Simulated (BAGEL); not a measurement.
# quartet NO2 at 4 levels

Wanted: a comparison of 4 runs (UHF/3-21G, ROHF/6-31G*, ROHF/cc-pVTZ, CASPT2(17,12)/6-31G*) of quartet NO2. 

The results are computed with BAGEL 1.2.2.

3 further runs of the same task are left out: 2 that didn't finish, 1 set aside as unsound or not needed.

**What is known from experiment.**

Nitrogen dioxide is a bent molecule. In the gas phase, a compiled structure gives an N–O bond length of 1.188 ± 0.005 Å and an O–N–O angle of 134.10 ± 0.25° [4].

Its compiled enthalpy of formation from the elements, for the ideal gas at 0 K, is 8.59 ± 0.2 kcal/mol [1]. At 298 K, reference works give 34.23 ± 0.5 kJ/mol [2] and 7.93 kcal/mol [3]. The second of these is about 33 kJ/mol, so the two differ by roughly 1 kJ/mol, more than the uncertainty attached to the first. The molar heat capacity of the gas at constant volume is listed as 6.9 cal/(mol K) at room temperature [8].

The first adiabatic ionisation energy is 9.586 ± 0.002 eV [6] and the electron affinity 2.273 eV [7], both compiled values. The gas-phase proton affinity is tabulated as 591.0 kJ/mol [5]. For the oxygen 1s level, a compilation of gas-phase photoelectron data gives a binding energy of 541.3 eV [11].

The permanent electric dipole moment is listed as 0.316 × 10⁻¹⁸ esu cm, and the mean polarisability volume as 30.2 × 10⁻²⁵ cm³ [9].

In the near infrared, the ν₁+3ν₃ combination band of the main isotopologue, ¹⁶O¹⁴N¹⁶O, is centred at 5984.7 cm⁻¹, a value quoted from earlier work [10]. The same band of ¹⁸O¹⁴N¹⁸O was first observed at 5854 cm⁻¹, with a Fourier-transform spectrometer coupled to an optical cavity that lengthens the absorption path [10]. That measurement was made at room temperature on a gas mixture at a total pressure of 8.2 mbar, prepared by oxygen exchange between NO₂ and H₂¹⁸O [10]. Replacing both oxygen atoms thus lowers the band centre by about 131 cm⁻¹. Because of anharmonicity, both centres lie below the corresponding sums of harmonic wavenumbers.

Sources

[1] a printed reference work, on enthalpies of formation of small gas molecules
[2] a printed reference work, on thermodynamic properties of minerals and nitrogen compounds
[3] a printed reference work, on thermochemical properties of nickel, niobium and nitrogen compounds
[4] a printed reference work, on bond lengths and angles of inorganic molecules
[5] a printed reference work, on gas-phase proton affinities and ionisation energies
[6] a printed reference work, on ionisation energies of gas-phase atoms and small molecules
[7] a printed reference work, on electron affinities and ionization of atoms and molecules
[8] a printed reference work, on kinetic theory and specific heats of gases
[9] a printed reference work, on physical properties of adsorbate gases and vapors
[10] "Experimental observation of the ν1+3ν3 combination bands of 16O14N18O and 18O14N18O in the near infrared spectral region" (2024, doi:10.1016/j.heliyon.2024.e24853)
[11] a printed reference work, on core-level binding energies from photoelectron spectroscopy

The runs below aren't set against these values.

**1. The system as given**

NO2 has 3 atoms, charge 0, and is taken as a quartet. SMILES of the parent species: `[O]N=O`. The shape is that of a PBE0-D4/def2-TZVP optimisation. That shape belongs to the parent species and isn't relaxed for this state.

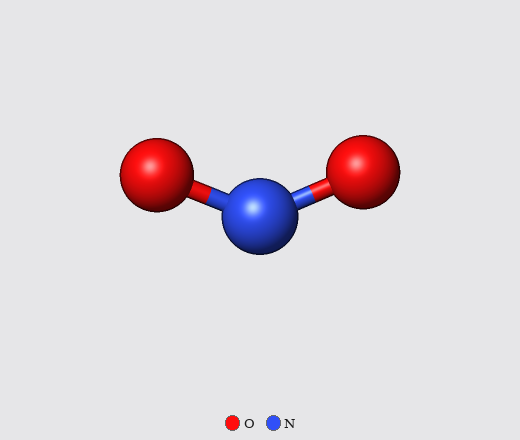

The structure, seen from a chosen angle (oxygen red, nitrogen blue).

**2. A single-point energy at UHF/3-21G (density fitting with cc-pvqz-jkfit) (run 1)**

hf.json reads:

```json
{ "bagel" : [

{
  "title" : "molecule",
  "basis" : "3-21g",
  "df_basis" : "cc-pvqz-jkfit",
  "angstrom" : true,
  "geometry" : [
    { "atom" : "O", "xyz" : [       0.209760,      -1.082190,       0.000620 ] },
    { "atom" : "N", "xyz" : [      -0.265470,      -0.009110,      -0.145890 ] },
    { "atom" : "O", "xyz" : [       0.055690,       1.091300,       0.145270 ] }
  ]
},

{
  "title" : "uhf",
  "charge" : 0,
  "nopen" : 3
},

{
  "title" : "print",
  "file" : "orbitals.molden",
  "orbitals" : true
}

]}
```

Run with:

```bash
$ BAGEL_NUM_THREADS=1 BAGEL hf.json > hf.out
```

The log of the run:

```text
* using 1 threads per process

  ===============================================================
  ===============================================================

  *** Geometry ***

  { "atom" : "O", "xyz" : [      0.396389,     -2.045043,      0.001172 ] },
  { "atom" : "N", "xyz" : [     -0.501666,     -0.017215,     -0.275692 ] },
  { "atom" : "O", "xyz" : [      0.105239,      2.062258,      0.274521 ] },

  Number of auxiliary basis functions:      318

  Since a DF basis is specified, we compute 2- and 3-index integrals:
    o Being stored without compression. Storage requirement is 0.002 GB

  Number of basis functions:       27
  Number of electrons      :       23

    * METHOD: MOLECULE                             0.06

  *** Open-shell HF ***

  === Nuclear Repulsion ===
    65.6205621695

      * DIIS with orbital gradients will be used.

  === UHF iteration (3-21g) ===
      0       -202.68806138          0.04404965           0.01
      1       -202.74285118          0.02484807           0.01
      2       -202.75528653          0.01384726           0.01
      3       -202.75924419          0.00397128           0.01
      4       -202.76118467          0.00136916           0.01
      5       -202.76142879          0.00055972           0.01
      6       -202.76146495          0.00025030           0.01
      7       -202.76147270          0.00012488           0.01
      8       -202.76147510          0.00003511           0.01
      9       -202.76147529          0.00001519           0.01
     10       -202.76147532          0.00000739           0.01
     11       -202.76147532          0.00000231           0.01
     12       -202.76147532          0.00000062           0.01
     13       -202.76147532          0.00000031           0.01
     14       -202.76147532          0.00000017           0.01
     15       -202.76147532          0.00000006           0.01
     16       -202.76147532          0.00000003           0.01
     17       -202.76147532          0.00000001           0.01
     18       -202.76147532          0.00000001           0.01
    * SCF iteration converged.

    * S^2 (UHF) is 3.7747

    * Permanent dipole moment:
           (   -0.063479,    -0.002183,    -0.034887) a.u.

    * METHOD: UHF                                  0.20

    * METHOD: PRINT                                0.00

  ===============================================================
```

Wall time 0.38 s (1 thread of Arm Neoverse V1, shared host).

**3. A single-point energy at ROHF/6-31G(d) (density fitting with cc-pvqz-jkfit, spherical functions) (run 2)**

job.json reads:

```json
{ "bagel" : [

{
  "title" : "molecule",
  "basis" : "6-31gs.json",
  "df_basis" : "cc-pvqz-jkfit",
  "angstrom" : "true",
  "geometry" : [
    { "atom" : "O", "xyz" : [    0.209760,   -1.082190,    0.000620 ] },
    { "atom" : "N", "xyz" : [   -0.265470,   -0.009110,   -0.145890 ] },
    { "atom" : "O", "xyz" : [    0.055690,    1.091300,    0.145270 ] }
  ]
},
{
  "title" : "rohf",
  "nopen" : 3
},
{
  "title" : "print",
  "file" : "orbitals.molden",
  "orbitals" : "true"
}

]}
```

The basis set 6-31G* is read from a file made from the Basis Set Exchange's data (not shown).

Run with:

```bash
$ BAGEL_NUM_THREADS=1 BAGEL job.json > job.out
```

The log of the run:

```text
* using 1 threads per process

  ===============================================================
  ===============================================================

  *** Geometry ***

  { "atom" : "O", "xyz" : [      0.396389,     -2.045043,      0.001172 ] },
  { "atom" : "N", "xyz" : [     -0.501666,     -0.017215,     -0.275692 ] },
  { "atom" : "O", "xyz" : [      0.105239,      2.062258,      0.274521 ] },

  Number of auxiliary basis functions:      318

  Since a DF basis is specified, we compute 2- and 3-index integrals:
    o Being stored without compression. Storage requirement is 0.004 GB

  Number of basis functions:       42
  Number of electrons      :       23

    * METHOD: MOLECULE                             0.06

  *** Open-shell HF ***

  === Nuclear Repulsion ===
    65.6205621695

      * DIIS with orbital gradients will be used.

  === ROHF iteration (6-31gs.json) ===
      0       -203.84580568          0.03035789           0.02
      1       -203.89119770          0.01691595           0.02
      2       -203.90234439          0.01029708           0.02
      3       -203.90765055          0.00347621           0.02
      4       -203.91001919          0.00166490           0.02
      5       -203.91100420          0.00072252           0.02
      6       -203.91140274          0.00027242           0.02
      7       -203.91154727          0.00013488           0.02
      8       -203.91157859          0.00004934           0.02
      9       -203.91158046          0.00001974           0.02
     10       -203.91159054          0.00000940           0.02
     11       -203.91158815          0.00000364           0.02
     12       -203.91158843          0.00000142           0.02
     13       -203.91158833          0.00000037           0.02
     14       -203.91158822          0.00000015           0.02
     15       -203.91158822          0.00000006           0.02
     16       -203.91158824          0.00000003           0.02
     17       -203.91158824          0.00000001           0.02
     18       -203.91158825          0.00000000           0.02
    * SCF iteration converged.

    * S^2 (ROHF) is 3.7500

    * Permanent dipole moment:
           (   -0.051255,    -0.001765,    -0.028169) a.u.

    * METHOD: ROHF                                 0.34

    * METHOD: PRINT                                0.00

  ===============================================================
```

Wall time 0.54 s (1 thread of Arm Neoverse V1, shared host).

Run 3 isn't shown in full; the table further down has it.

**4. The energy at CASPT2(17,12)/6-31G(d) (density fitting with cc-pvqz-jkfit, spherical functions) (run 4)**

caspt2.json reads:

```json
{ "bagel": [

{
  "title": "molecule",
  "basis": "6-31gs.json",
  "df_basis": "cc-pvqz-jkfit",
  "angstrom": "true",
  "geometry": [
    { "atom": "O", "xyz": [       0.209760,      -1.082190,       0.000620 ] },
    { "atom": "N", "xyz": [      -0.265470,      -0.009110,      -0.145890 ] },
    { "atom": "O", "xyz": [       0.055690,       1.091300,       0.145270 ] }
  ]
},

{
  "title": "hf",
  "charge": 1
},

{
  "title": "casscf",
  "nstate": 1,
  "nact": 12,
  "nclosed": 3,
  "nspin": 3,
  "maxiter": 200,
  "natocc": "true"
},

{
  "title": "print",
  "file": "orbitals.molden",
  "orbitals": "true"
},

{
  "title": "smith",
  "method": "caspt2",
  "ms": "true",
  "xms": "true",
  "sssr": "true",
  "shift": 0.0,
  "ncore": 3
}

]}
```

The basis set 6-31G* is read from a file made from the Basis Set Exchange's data (not shown).

Run with:

```bash
$ BAGEL_NUM_THREADS=1 BAGEL caspt2.json > caspt2.out
```

The log of the run:

```text
* using 1 threads per process

  ===============================================================
  ===============================================================

  *** Geometry ***

  { "atom" : "O", "xyz" : [      0.396389,     -2.045043,      0.001172 ] },
  { "atom" : "N", "xyz" : [     -0.501666,     -0.017215,     -0.275692 ] },
  { "atom" : "O", "xyz" : [      0.105239,      2.062258,      0.274521 ] },

  Number of auxiliary basis functions:      318

  Since a DF basis is specified, we compute 2- and 3-index integrals:
    o Being stored without compression. Storage requirement is 0.004 GB

  Number of basis functions:       42
  Number of electrons      :       23

    * METHOD: MOLECULE                             0.06

  *** RHF ***

  === Nuclear Repulsion ===
    65.6205621695

      * DIIS with orbital gradients will be used.

  === RHF iteration (6-31gs.json) ===
      0       -203.41603854          0.04367160           0.01
      1       -203.43479031          0.04106457           0.01
      2       -203.58095253          0.00309248           0.01
[... 13 lines of this table left out ...]
     16       -203.58245377          0.00000000           0.01
    * SCF iteration converged.

    * Permanent dipole moment:
           (    0.299753,     0.010295,     0.164735) a.u.

    * METHOD: HF                                   0.16

  ---------------------------
      CASSCF calculation
  ---------------------------

    * nstate   :      1
    * nclosed  :      3
    * nact     :     12
    * nvirt    :     27
  === CASSCF iteration (6-31gs.json) ===

    * Using the second-order algorithm

      0  0      -203.94698778     3.64e-02      1.73

      1  0      -204.00886535     4.88e-03      1.79
[... 23 lines of this table left out ...]
     13  0      -204.02507920     3.72e-09      1.79

    * Second-order optimization converged. *

     guess   0:   closed 1111111.....         open .......111..

  === FCI iteration ===

      0  0      -203.90289553     2.28e-03      0.07
      1  0      -204.01164716     8.25e-04      0.07
      2  0      -204.02283129     3.34e-04      0.08
[... 16 lines of this table left out ...]
     19  0      -204.02507920     1.82e-10      0.08
    ** throwing out 1 trial vectors **
     20  0 *    -204.02507920     7.91e-11      0.07

     * ci vector, state   0, <S^2> = 3.7500
       2222222aaa..     0.9657222135
       2222a2a22a..    -0.1235905791
       22a222a2a2..     0.0603874909
       222222aabaa.     0.0544075512

    * METHOD: CASSCF                              26.74

    * METHOD: PRINT                                0.00

  === SMITH program ===

    * freezing 3 orbitals

    * Approximate memory requirement for SMITH calulation per MPI process:
      o Storage requirement for T-amplitude, lambda, and residual is 0.00 GB
      o Storage requirement for MO integrals is 0.00 GB
    * Calculating and saving rdm4f

    * Zeroth order energy : state  0      -14.0514895092

    * CASPT2 iteration is performed using redundant basis

      ---- iteration ----

        0    -0.35007503     0.00822411      0.96
        1    -0.35087454     0.00038900      0.96
        2    -0.35087907     0.00002669      0.97
        3    -0.35087908     0.00000176      0.96
        4    -0.35087908     0.00000016      0.97

      -------------------

    * CASPT2 energy : state  0     -204.3759582832
        reference weight              0.9114290744

    * METHOD: SMITH                               51.31

  ===============================================================
```

It took 79 s on 1 thread of Arm Neoverse V1, shared host; peak memory 12 GiB.

**5. Overview of the runs**

```tsv
run	level	iteration cap	active rule	energy (Eh)	dipole moment (D)	⟨S²⟩	wall time
1	UHF/3-21G (density fitting with cc-pvqz-jkfit)	–	–	-202.761475	0.18	3.775	0.38 s
2	ROHF/6-31G* (density fitting with cc-pvqz-jkfit, spherical functions)	–	–	-203.911588	0.15	3.750	0.54 s
3	ROHF/cc-pVTZ (density fitting with cc-pvqz-jkfit)	–	–	-203.994158	0.16	3.750	1.2 s
4	CASPT2(17,12)/6-31G* (density fitting with cc-pvqz-jkfit, spherical functions)	200	valence	-204.375958	–	–	79 s
```

**6. Outcome**

```
           quantity          value
run 4: total energy  -204.37596 Eh
```

In words: Over runs 1, 2, 3 the dipole moment (its size) runs from 0.15 D (ROHF/6-31G*) to 0.18 D (UHF/3-21G). The two ends differ in method and basis. All runs together took 81 s, the longest 79 s.
